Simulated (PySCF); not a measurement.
# CaH (SMILES [CaH]): U-wB97X/def2-TZVPP

Aim: the energy change on altering one bond length of CaH at U-wB97X/def2-TZVPP, from 2 runs. Input form: a Python script.

Program for the calculation: PySCF 2.14.0.

2 further runs of the same task are left out: 2 set aside as unsound or not needed.

**Experimental background.**

**Q: Where do the lowest electronic transitions lie?**
A: Laser-induced fluorescence on a cryogenic buffer-gas beam puts the 0-0 line to $A\,^2\Pi_{1/2}$ ($J'=1/2$) at $431.274552$ THz and that to $B\,^2\Sigma^+$ ($N'=0$) at $472.026689$ THz, each within $0.00006$ THz [1]. Both are single lines from the $N''=1$, $J''=3/2$, $F''=2$ level of $X\,^2\Sigma^+$, with the hyperfine structure of the upper states unresolved [1]. They are therefore not band origins.

**Q: What are the vibrational spacings?**
A: Differences between lines of the same experiment give $37.7718$ THz for $v=0$ to $1$ in the ground state and $36.6249$ THz for $v=1$ to $2$, both at $N=1$ [1]. The $v=0$ to $1$ spacing is $38.8393$ THz in $A\,^2\Pi_{1/2}$ and $37.3022$ THz in $B\,^2\Sigma^+$ [1]. A compiled harmonic frequency for the ground state of $^{40}\mathrm{Ca}^{1}\mathrm{H}$ is $1299\ \mathrm{cm^{-1}}$ [3]. This is the number to set beside a harmonic calculation, since anharmonicity lowers the first measured spacing by about $40\ \mathrm{cm^{-1}}$.

**Q: What is known of the geometry?**
A: The compiled equilibrium bond length, from molecular spectroscopy, is $2.0020$ Å [3]. Millimetre-wave absorption, on metal vapour reacted with hydrogen atoms, gives a compiled rotational constant $B_0 = 126.7729$ GHz for the main isotopologue [4]. $B_0$ includes zero-point motion and lies about 1% below the constant of the equilibrium structure.

**Q: What is the enthalpy of formation?**
A: Compiled values for the gas, formed from the elements, are $54.7$ kcal/mol at $298.15$ K and $55$ kcal/mol at 0 K [2].

**Q: What are the electron $g$ values?**
A: The compiled values are $g_\parallel - 2 = (13 \pm 4)\times10^{-4}$ and $g_\perp - 2 = (-34 \pm 4)\times10^{-4}$ [5]. They probably come from electron spin resonance of matrix-isolated molecules rather than of the free gas, so a small matrix shift may be included. They are counted from exactly 2, so a calculated shift from the free-electron value needs about $23\times10^{-4}$ added before comparison.

Sources

[1] "Probing the limits of optical cycling in a predissociative diatomic molecule" (2023, arXiv:2306.01184)
[2] a printed reference work, on thermochemical properties of cadmium and calcium compounds
[3] a printed reference work, on spectroscopic constants of diatomic molecules
[4] a printed reference work, on millimeter-wave rotational spectroscopy of metal-containing small molecules
[5] a printed reference work, on relativistic calculation of molecular electronic g-tensors

This is context; the session makes no direct comparison.

### 1 The system as given

CaH has 2 atoms, charge 0, and is taken as a doublet. As SMILES, `[CaH]`. The coordinates come from a PBE0-D4/def2-TZVP relaxation.

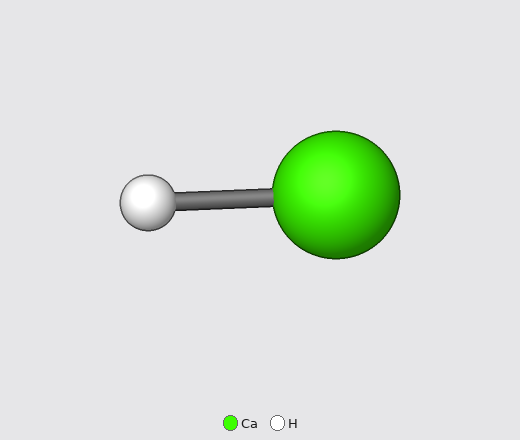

Viewed from a chosen angle; calcium green, hydrogen white.

### 2 A single-point energy at U-wB97X/def2-TZVPP

job.py reads:

```python
from pyscf import gto, dft

mol = gto.Mole()
mol.atom = [
    ('Ca', (0.000000, 0.000000, 0.020040)),
    ('H', (-0.000000, -0.000000, 2.009840)),
]
mol.charge = 0
mol.max_memory = 1860
mol.spin = 1
mol.basis = 'def2-tzvpp'
mol.verbose = 3
mol.build()

mf = dft.UKS(mol, xc='wb97x')
mf.grids.level = 5
mf.conv_tol = 1e-10
mf.kernel()
if not mf.converged:
    mf = mf.newton().run(mf.mo_coeff, mf.mo_occ)

e_final = mf.e_tot
print('E = %.10f Eh' % e_final)
```

Started as:

```console
OMP_NUM_THREADS=1 python job.py
```

Log:

```text
WARN: HOMO -0.131183156662826 >= LUMO -0.131183156662829

converged SCF energy = -678.123119871812  <S^2> = 0.75336914  2S+1 = 2.0033663
E = -678.1231198718 Eh
```

It took 7.8 s on 1 thread of Arm Neoverse V1, shared host; peak memory 0.26 GiB.

### 3 The distorted shape at the same level

input.py reads:

```python
from pyscf import gto, dft

molecule = gto.M(
    atom='''
Ca       0.000000       0.000000      -0.974860
H        0.000000       0.000000       2.009840
''',
    basis='def2-tzvpp',
    verbose=3,
    max_memory=1860,
    spin=1,
)

calc0 = dft.UKS(molecule)
calc0.xc = 'wb97x'
calc0.conv_tol = 1e-10
calc0.grids.level = 5
calc0.kernel()
if not calc0.converged:
    calc0 = calc0.newton().run(calc0.mo_coeff, calc0.mo_occ)

e_tot = calc0.e_tot
print(f'total energy: {e_tot:.8f} hartree')
```

Started as:

```console
OMP_NUM_THREADS=1 python input.py
```

Log:

```text
WARN: HOMO -0.159367607572193 >= LUMO -0.159367607572194

converged SCF energy = -678.080137673063  <S^2> = 0.78640647  2S+1 = 2.036081
total energy: -678.08013767 hartree
```

Run time: 6.3 s. Hardware: 1 thread of Arm Neoverse V1, shared host; peak memory 0.26 GiB.

### 4 Summary of results

At U-wB97X/def2-TZVPP:

```
                                                          quantity          value
                                         first shape: total energy  -678.12312 Eh
                                        first shape: dipole moment         2.21 D
                   first shape: HOMO energy (highest over α and β)       -5.59 eV
                    first shape: LUMO energy (lowest over α and β)        0.33 eV
                                                 first shape: ⟨S²⟩          0.753
                                     distorted shape: total energy  -678.08014 Eh
                                    distorted shape: dipole moment         4.25 D
               distorted shape: HOMO energy (highest over α and β)       -6.25 eV
                distorted shape: LUMO energy (lowest over α and β)       -1.81 eV
                                             distorted shape: ⟨S²⟩          0.786
energy change with the Ca1–H2 bond stretched from 1.990 to 2.985 Å       1.170 eV
```

In words: With the Ca1–H2 bond stretched from 1.990 to 2.985 Å the energy rises by 1.17 eV (113 kJ/mol). The first shape isn't relaxed at this level, so the change isn't measured from a minimum.
